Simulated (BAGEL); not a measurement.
# S2 (sulfur dimer): ROHF/cc-pVTZ (density fitting with qzvpp-jkfit)

What is the vertical ionisation energy of S2 (sulfur dimer) at ROHF/cc-pVTZ (density fitting with qzvpp-jkfit)? 

Program for the calculation: BAGEL 1.2.2.

**Experimental background.**

Reference works put the equilibrium bond length of gaseous S₂ at 1.889 Å [7] and, rounded, 1.89 Å [8]. The harmonic stretching constant is 725.68 cm⁻¹ for ³²S₂ [7], with 725.6 cm⁻¹ also tabulated [8]; both are harmonic constants, not observed fundamentals. For dissociation into two sulfur atoms, compilations give 102.6 kcal/mol at 298 K [4], a figure that recurs as the S–S bond energy [5], and a D₀ of 4.38 eV [6]. D₀ is counted from the lowest vibrational level to ground-state atoms. A well depth calculated without spin-orbit coupling should therefore exceed it by about 0.09 eV, half from zero-point energy and half from the spin-orbit splitting of the atoms. The compiled enthalpy of formation of the gas is 30.80 ± 0.2 kcal/mol at 0 K [1] and 31.02 kcal/mol at 298.15 K, the latter relative to rhombic sulfur [2]; a third table has 129.03 kJ/mol [3], which falls between them. These enthalpies involve the solid element as well as the molecule, so the dissociation energy is the more direct comparison for a molecular calculation.

The first ionisation energy is compiled as 9.36 eV [9] and 9.4 eV [8], while a photoelectron value of 9.38 eV is quoted from earlier work [10]. The compiled electron affinity is 1.66 eV [11]. Double ionisation was measured by electron-ion coincidence spectroscopy on an effusive vapour from heated HgS, with ion selection used to exclude mercury contamination [10]. Spectra taken at photon energies of 40.81 and 90 eV were very similar and place vertical double ionisation at 27.3 ± 0.8 eV, leading to the ¹Σg⁺ state formed by removing the two outermost πg electrons [10]. By comparison with calculations, the next two dication states were assigned as 1 ³Σu⁺, a weak shoulder with an energy of 28.8 ± 0.8 eV, and 1 ³Δu, a stronger peak near 30.0 ± 0.8 eV [10]. In the charge-separated channel, which yields S⁺ + S⁺, the most prominent feature lies at 30.9 ± 0.8 eV and was identified as 1 ³Πg [10]. The error ranges of neighbouring dication states overlap.

Sources

[1] a printed reference work, on enthalpies of formation of small gas molecules
[2] a printed reference work, on heats and free energies of formation of compounds
[3] a printed reference work, on thermochemical and exergy tables of inorganic chemicals
[4] a printed reference work, on bond dissociation energies of gaseous molecules
[5] a printed reference work, on lone pairs, electronegativity and diatomic bond energies
[6] a printed reference work, on spectroscopic constants of diatomic molecules
[7] a printed reference work, on spectroscopic constants of diatomic molecules
[8] a printed reference work, on atomic polarizabilities and spectroscopic constants of diatomic molecules
[9] a printed reference work, on ionic radii, ionisation potentials and electron affinities
[10] "An experimental and theoretical characterization of the electronic structure of doubly ionised disulfur" (2022, doi:10.1038/s41598-022-16327-8)
[11] a printed reference work, on molecular dipole moments, polarizabilities and electron affinities

The runs below aren't set against these values.

**1. Starting point**

The species is S2 (2 atoms), meant as a triplet with charge 0. SMILES: `S=S`. The bond length is the measured one.

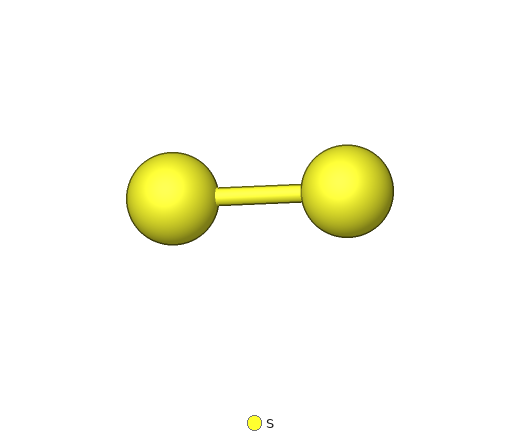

Viewed from a chosen angle; sulfur yellow.

**2. A single-point energy at ROHF/cc-pVTZ (density fitting with qzvpp-jkfit)**

The input, hf.json:

```json
{ "bagel" : [

{
  "title" : "molecule",
  "basis" : "cc-pvtz.json",
  "df_basis" : "qzvpp-jkfit",
  "angstrom" : true,
  "geometry" : [
    { "atom" : "S", "xyz" : [       0.000000,       0.000000,       0.000000 ] },
    { "atom" : "S", "xyz" : [       0.000000,       0.000000,       1.889200 ] }
  ]
},

{
  "title" : "rohf",
  "nopen" : 2
},

{
  "title" : "print",
  "file" : "orbitals.molden",
  "orbitals" : true
}

]}
```

The basis set cc-pVTZ is read from a file made from the Basis Set Exchange's data (not shown).

Command:

```bash
$ BAGEL_NUM_THREADS=1 BAGEL hf.json > hf.out
```

Standard output:

```text
* using 1 threads per process

  ===============================================================
  ===============================================================

  *** Geometry ***

  { "atom" : "S", "xyz" : [      0.000000,      0.000000,      0.000000 ] },
  { "atom" : "S", "xyz" : [      0.000000,      0.000000,      3.570071 ] },

  Number of auxiliary basis functions:      256

  Since a DF basis is specified, we compute 2- and 3-index integrals:
    o Being stored without compression. Storage requirement is 0.009 GB

  Number of basis functions:       68
  Number of electrons      :       32

    * METHOD: MOLECULE                             0.09

  *** Open-shell HF ***

  === Nuclear Repulsion ===
    71.7072654730

      * DIIS with orbital gradients will be used.

  === ROHF iteration (cc-pvtz.json) ===
      0       -795.06941309          0.00885623           0.05
      1       -795.08074120          0.00387556           0.06
      2       -795.08172721          0.00117800           0.07
      3       -795.08186247          0.00047366           0.07
      4       -795.08188055          0.00003838           0.07
      5       -795.08188259          0.00001182           0.07
      6       -795.08188307          0.00000089           0.07
      7       -795.08188330          0.00000018           0.07
      8       -795.08188332          0.00000002           0.07
      9       -795.08188333          0.00000001           0.07
    * SCF iteration converged.

    * S^2 (ROHF) is 2.0000

    * Permanent dipole moment:
           (   -0.000000,    -0.000000,    -0.000000) a.u.

    * METHOD: ROHF                                 0.75

    * METHOD: PRINT                                0.02

  ===============================================================
```

Wall time 1.2 s (1 thread of Intel Xeon Platinum 8259CL at 2.50GHz (Skylake/Cascade Lake), shared host); peak memory 0.08 GiB.

**3. The doublet cation, same level**

The input, input.json:

```json
{ "bagel" : [

{
  "title" : "molecule",
  "basis" : "cc-pvtz.json",
  "df_basis" : "qzvpp-jkfit",
  "angstrom" : true,
  "geometry" : [
    { "atom" : "S", "xyz" : [    0.000000,    0.000000,    0.000000 ] },
    { "atom" : "S", "xyz" : [    0.000000,    0.000000,    1.889200 ] }
  ]
},
{
  "title" : "rohf",
  "charge" : 1,
  "nopen" : 1
},
{
  "title" : "print",
  "file" : "orbitals.molden",
  "orbitals" : true
}

]}
```

The basis set cc-pVTZ is read from a file made from the Basis Set Exchange's data (not shown).

Command:

```bash
$ BAGEL_NUM_THREADS=1 BAGEL input.json > input.out
```

Standard output:

```text
* using 1 threads per process

  ===============================================================
  ===============================================================

  *** Geometry ***

  { "atom" : "S", "xyz" : [      0.000000,      0.000000,      0.000000 ] },
  { "atom" : "S", "xyz" : [      0.000000,      0.000000,      3.570071 ] },

  Number of auxiliary basis functions:      256

  Since a DF basis is specified, we compute 2- and 3-index integrals:
    o Being stored without compression. Storage requirement is 0.009 GB

  Number of basis functions:       68
  Number of electrons      :       32

    * METHOD: MOLECULE                             0.12

  *** Open-shell HF ***

  === Nuclear Repulsion ===
    71.7072654730

      * DIIS with orbital gradients will be used.

  === ROHF iteration (cc-pvtz.json) ===
      0       -794.71808326          0.01199721           0.05
      1       -794.73706102          0.00346184           0.05
      2       -794.73830228          0.00131475           0.05
      3       -794.73844084          0.00039266           0.05
      4       -794.73845794          0.00002677           0.05
      5       -794.73846188          0.00000522           0.04
      6       -794.73846183          0.00000085           0.05
      7       -794.73846187          0.00000015           0.05
      8       -794.73846188          0.00000003           0.05
      9       -794.73846188          0.00000001           0.05
    * SCF iteration converged.

    * S^2 (ROHF) is 0.7500

    * Permanent dipole moment:
           (   -0.000000,    -0.000000,     0.000000) a.u.

    * METHOD: ROHF                                 0.56

    * METHOD: PRINT                                0.01

  ===============================================================
```

Run time: 1.1 s. Hardware: 1 thread of Intel Xeon Platinum 8259CL at 2.50GHz (Skylake/Cascade Lake), shared host; peak memory 0.14 GiB.

**4. Results**

At ROHF/cc-pVTZ (density fitting with qzvpp-jkfit):

| quantity | value |
| --- | --- |
| triplet S2: total energy | -795.08188 Eh |
| triplet S2: dipole moment | 0.00 D |
| triplet S2: ⟨S²⟩ | 2.000 |
| doublet cation: total energy | -794.73846 Eh |
| doublet cation: ⟨S²⟩ | 0.750 |
| vertical ionisation energy (to the doublet cation) | 9.345 eV |

What this shows: The vertical ionisation energy comes to 9.34 eV (902 kJ/mol).
